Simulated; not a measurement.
**One shape, several levels: NO2 (nitrogen dioxide)**

Wanted: a comparison of 5 runs (U-r2SCAN/cc-pVTZ, U-r2SCAN0/cc-pVTZ, U-revPBE/cc-pVTZ, U-wB97M-V/cc-pVTZ, RPA@PBE/cc-pVTZ) of NO2 (nitrogen dioxide). 

Program for the calculation: unnamed code.

34 further runs of the same task are left out: 34 set aside as unsound or not needed.

**What is known from experiment.**

Nitrogen dioxide is a bent molecule. In the gas phase, a compiled structure gives an N–O bond length of 1.188 ± 0.005 Å and an O–N–O angle of 134.10 ± 0.25° [4].

Its compiled enthalpy of formation from the elements, for the ideal gas at 0 K, is 8.59 ± 0.2 kcal/mol [1]. At 298 K, reference works give 34.23 ± 0.5 kJ/mol [2] and 7.93 kcal/mol [3]. The second of these is about 33 kJ/mol, so the two differ by roughly 1 kJ/mol, more than the uncertainty attached to the first. The molar heat capacity of the gas at constant volume is listed as 6.9 cal/(mol K) at room temperature [8].

The first adiabatic ionisation energy is 9.586 ± 0.002 eV [6] and the electron affinity 2.273 eV [7], both compiled values. The gas-phase proton affinity is tabulated as 591.0 kJ/mol [5]. For the oxygen 1s level, a compilation of gas-phase photoelectron data gives a binding energy of 541.3 eV [11].

The permanent electric dipole moment is listed as 0.316 × 10⁻¹⁸ esu cm, and the mean polarisability volume as 30.2 × 10⁻²⁵ cm³ [9].

In the near infrared, the ν₁+3ν₃ combination band of the main isotopologue, ¹⁶O¹⁴N¹⁶O, is centred at 5984.7 cm⁻¹, a value quoted from earlier work [10]. The same band of ¹⁸O¹⁴N¹⁸O was first observed at 5854 cm⁻¹, with a Fourier-transform spectrometer coupled to an optical cavity that lengthens the absorption path [10]. That measurement was made at room temperature on a gas mixture at a total pressure of 8.2 mbar, prepared by oxygen exchange between NO₂ and H₂¹⁸O [10]. Replacing both oxygen atoms thus lowers the band centre by about 131 cm⁻¹. Because of anharmonicity, both centres lie below the corresponding sums of harmonic wavenumbers.

Sources

[1] a printed reference work, on enthalpies of formation of small gas molecules
[2] a printed reference work, on thermodynamic properties of minerals and nitrogen compounds
[3] a printed reference work, on thermochemical properties of nickel, niobium and nitrogen compounds
[4] a printed reference work, on bond lengths and angles of inorganic molecules
[5] a printed reference work, on gas-phase proton affinities and ionisation energies
[6] a printed reference work, on ionisation energies of gas-phase atoms and small molecules
[7] a printed reference work, on electron affinities and ionization of atoms and molecules
[8] a printed reference work, on kinetic theory and specific heats of gases
[9] a printed reference work, on physical properties of adsorbate gases and vapors
[10] "Experimental observation of the ν1+3ν3 combination bands of 16O14N18O and 18O14N18O in the near infrared spectral region" (2024, doi:10.1016/j.heliyon.2024.e24853)
[11] a printed reference work, on core-level binding energies from photoelectron spectroscopy

The runs below aren't set against these values.

### Step 1. The molecule

NO2: 3 atoms, total charge 0, spin state doublet. As SMILES, `[O]N=O`. One bond was lengthened or shortened from a relaxed shape.

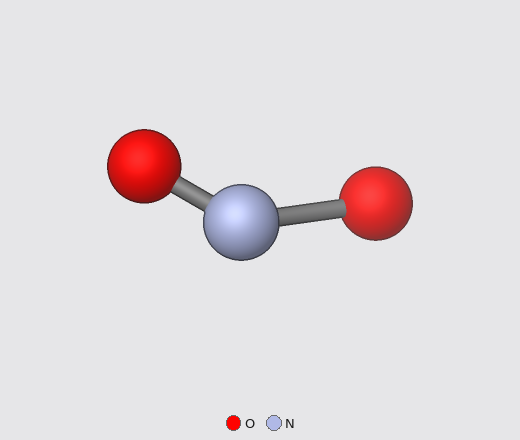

Viewed from a chosen angle; oxygen red, nitrogen light blue.

### Step 2. A single-point energy at U-r2SCAN/cc-pVTZ (run 1)

Input file input.yaml:

```yaml
basis:
  gaussian:
    orbitals: cc-pVTZ
crystal:
  periodic: [false, false, false]
  atoms:
    - {symbol: O, position_ang: [0.113421, -1.412283, -0.086720]}
    - {symbol: N, position_ang: [-0.361809, -0.339203, -0.233230]}
    - {symbol: O, position_ang: [0.055690, 1.091300, 0.145270]}
magnetization:
  spin_polarized: true
  initial_magnetization: 1
hamiltonian:
  xc: r2scan
accuracy: high
output: {orbitals: {seedname: orbitals}}
```

Run with:

```bash
dft run input.yaml --threads 1 --pin off --max-ram 3480MiB --events-out events.jsonl --progress --plain --runs-dir runs
```

What it wrote:

```text
Warning: RAYON_NUM_THREADS=1 ignored (pool sized by the plan → 1); use --threads N
Functional definition: r2SCAN
  name "r2SCAN"
  parameter k0 = 0.174
  parameter k1 = 0.065
  parameter a1 = 4.9479
  exchange = r2scan_x(k0 = k0, k1 = k1, a1 = a1)
  correlation = r2scan_c
1435 factors; integrals over basis functions are off by at most 2.6e-9 eV
mean field evaluation 1: about -5574.8146 eV, gradient 3.2e1 eV
mean field evaluation 2: about -5487.3301 eV, gradient 1.2e2 eV
mean field evaluation 4: about -5577.2189 eV, gradient 1.9e1 eV
mean field evaluation 8: about -5578.5641 eV, gradient 1.0e0 eV
mean field evaluation 16: about -5578.5737 eV, gradient 6.6e-4 eV
mean field -5578.57370097 eV, -205.0088022177 hartree, gradient 8.8e-8 eV, S^2 0.764713; 0 other end points of the search recorded, 0 dependent functions left out
reference -5578.57370148 eV, -205.0088022362 hartree; 12, 11 occupied and 78, 79 virtual orbitals, 1435 factors
Total energy: -5578.57370148 eV, -205.0088022362 hartree
```

It took 7.2 s on 1 thread of Arm Neoverse V2, shared host; peak memory 0.25 GiB.

### Step 3. The energy at U-r2SCAN0/cc-pVTZ (run 2)

Input file run.yaml:

```yaml
crystal:
  periodic: [false, false, false]
  atoms:
    - symbol: O
      position_ang: [0.113421, -1.412283, -0.086720]
    - symbol: N
      position_ang: [-0.361809, -0.339203, -0.233230]
    - symbol: O
      position_ang: [0.055690, 1.091300, 0.145270]
basis:
  gaussian:
    orbitals: cc-pVTZ
magnetization:
  spin_polarized: true
  initial_magnetization: 1
hamiltonian:
  xc: {name: r2SCAN0}
accuracy: high
output: {orbitals: {seedname: orbitals}}
```

Run with:

```bash
dft run run.yaml --threads 1 --pin off --max-ram 3480MiB --events-out events.jsonl --progress --plain --runs-dir runs
```

What it wrote:

```text
Warning: RAYON_NUM_THREADS=1 ignored (pool sized by the plan → 1); use --threads N
Functional definition: r2SCAN0
  name "r2SCAN0"
  parameter a = 0.25
[... 3 set-up lines as earlier in the session ...]
  exchange = (1 - a)*r2scan_x(k0 = k0, k1 = k1, a1 = a1) + a*exact_x
[... 1 set-up line as earlier in the session ...]
1435 factors; integrals over basis functions are off by at most 2.6e-9 eV
mean field evaluation 1: about -5572.7012 eV, gradient 3.2e1 eV
mean field evaluation 2: about -5508.7650 eV, gradient 1.2e2 eV
mean field evaluation 4: about -5576.2010 eV, gradient 1.2e1 eV
mean field evaluation 8: about -5576.8970 eV, gradient 8.0e-1 eV
mean field evaluation 16: about -5576.9141 eV, gradient 3.0e-2 eV
mean field evaluation 32: about -5576.9141 eV, gradient 3.6e-5 eV
mean field -5576.91413257 eV, -204.9478142036 hartree, gradient 9.4e-8 eV, S^2 0.782473; 3 other end points of the search recorded, 0 dependent functions left out
reference -5576.91413296 eV, -204.9478142179 hartree; 12, 11 occupied and 78, 79 virtual orbitals, 1435 factors
Total energy: -5576.91413296 eV, -204.9478142179 hartree
```

Run time: 13 s. Hardware: 1 thread of Arm Neoverse V2, shared host; peak memory 0.31 GiB.

### Step 4. The energy at U-revPBE/cc-pVTZ (run 3)

Input file run.yaml:

```yaml
crystal:
  periodic: [false, false, false]
  atoms:
    - {symbol: O, position_ang: [0.113421, -1.412283, -0.086720]}
    - {symbol: N, position_ang: [-0.361809, -0.339203, -0.233230]}
    - {symbol: O, position_ang: [0.055690, 1.091300, 0.145270]}
basis:
  gaussian: {orbitals: cc-pVTZ}
output: {orbitals: {seedname: orbitals}}
hamiltonian: {xc: {name: revPBE}}
accuracy: high
magnetization: {spin_polarized: true, initial_magnetization: 1}
```

Run with:

```bash
dft run run.yaml --threads 1 --pin off --max-ram 3480MiB --events-out events.jsonl --progress --plain --runs-dir runs
```

What it wrote:

```text
Warning: RAYON_NUM_THREADS=1 ignored (pool sized by the plan → 1); use --threads N
Functional definition: revPBE
  name "revPBE"
  parameter kappa = 1.245
  parameter beta = 0.06672455060314922
  exchange = pbe_x(kappa = kappa, mu = beta*pi^2/3)
  correlation = pbe_c(beta = beta)
1435 factors; integrals over basis functions are off by at most 2.6e-9 eV
mean field evaluation 1: about -5576.4078 eV, gradient 3.2e1 eV
mean field evaluation 2: about -5483.7900 eV, gradient 1.3e2 eV
mean field evaluation 4: about -5578.3730 eV, gradient 2.3e1 eV
mean field evaluation 8: about -5580.2128 eV, gradient 1.2e0 eV
mean field evaluation 16: about -5580.2185 eV, gradient 4.3e-4 eV
mean field -5580.21853949 eV, -205.0692489183 hartree, gradient 1.2e-8 eV, S^2 0.756424; 0 other end points of the search recorded, 0 dependent functions left out
reference -5580.21854123 eV, -205.0692489821 hartree; 12, 11 occupied and 78, 79 virtual orbitals, 1435 factors
Total energy: -5580.21854123 eV, -205.0692489821 hartree
```

Wall time 3.6 s (1 thread of Arm Neoverse V2, shared host); peak memory 0.19 GiB.

Run 4 isn't shown in full; the table further down has it.

### Step 5. A single-point energy at RPA@PBE/cc-pVTZ (run 5)

Input file in.yaml:

```yaml
crystal:
  periodic: [false, false, false]
  atoms:
    - symbol: O
      position_ang: [0.113421, -1.412283, -0.086720]
    - symbol: "N"
      position_ang: [-0.361809, -0.339203, -0.233230]
    - symbol: O
      position_ang: [0.055690, 1.091300, 0.145270]
basis:
  gaussian: {orbitals: cc-pVTZ}
correlation: {method: rpa, frozen_orbitals: {"N": 1, O: 1}}
hamiltonian: {xc: pbe}
accuracy: high
magnetization: {spin_polarized: true, initial_magnetization: 1}
```

Run with:

```bash
dft run in.yaml --threads 1 --pin off --max-ram 3480MiB --events-out events.jsonl --progress --plain --runs-dir runs
```

What it wrote, shortened:

```text
Warning: RAYON_NUM_THREADS=1 ignored (pool sized by the plan → 1); use --threads N
Functional definition: PBE
  name "PBE"
[...]
1435 factors; integrals over basis functions are off by at most 2.6e-9 eV
[...]
mean field -5576.03521333 eV, -204.9155145173 hartree, gradient 7.7e-9 eV, S^2 0.755946; 1 other end points of the search recorded, 0 dependent functions left out
3 core orbitals not correlated: weight in the atoms' cores, before any rotation towards them, 1.000 or more for the frozen orbitals, at most 0.000 for the correlated occupied ones
reference -5550.08854943 eV, -203.9619922063 hartree; 9, 8 occupied and 78, 79 virtual orbitals, 1435 factors
Total energy: -5578.72014753 eV, -205.0141840294 hartree
```

Wall time 7.5 s (1 thread of Arm Neoverse V2, shared host); peak memory 0.27 GiB.

### Step 6. All runs side by side

| run | level | frozen core orbitals | energy (Eh) | HOMO energy (eV) | LUMO energy (eV) | ⟨S²⟩ | wall time |
| --- | --- | --- | --- | --- | --- | --- | --- |
| 1 | U-r2SCAN/cc-pVTZ | – | -205.008802 | -7.87 | -5.35 | 0.765 | 7.2 s |
| 2 | U-r2SCAN0/cc-pVTZ | – | -204.947814 | -9.33 | -4.05 | 0.782 | 13 s |
| 3 | U-revPBE/cc-pVTZ | – | -205.069249 | -7.26 | -5.57 | 0.756 | 3.6 s |
| 4 | U-wB97M-V/cc-pVTZ | – | -205.033102 | -11.30 | -2.14 | 0.768 | 45 s |
| 5 | RPA@PBE/cc-pVTZ | 3 | -205.014184 | – | – | 0.756 | 7.5 s |

### Step 7. Outcome

| quantity | value |
| --- | --- |
| run 5: total energy | -205.01418 Eh |
| run 5: RPA correlation energy (valence) | -1052.2 mEh |
| run 5: ⟨S²⟩ of the reference determinant | 0.756 |

In words: Totals of different functionals can't be ranked against each other. All runs together took 77 s, the longest 45 s.
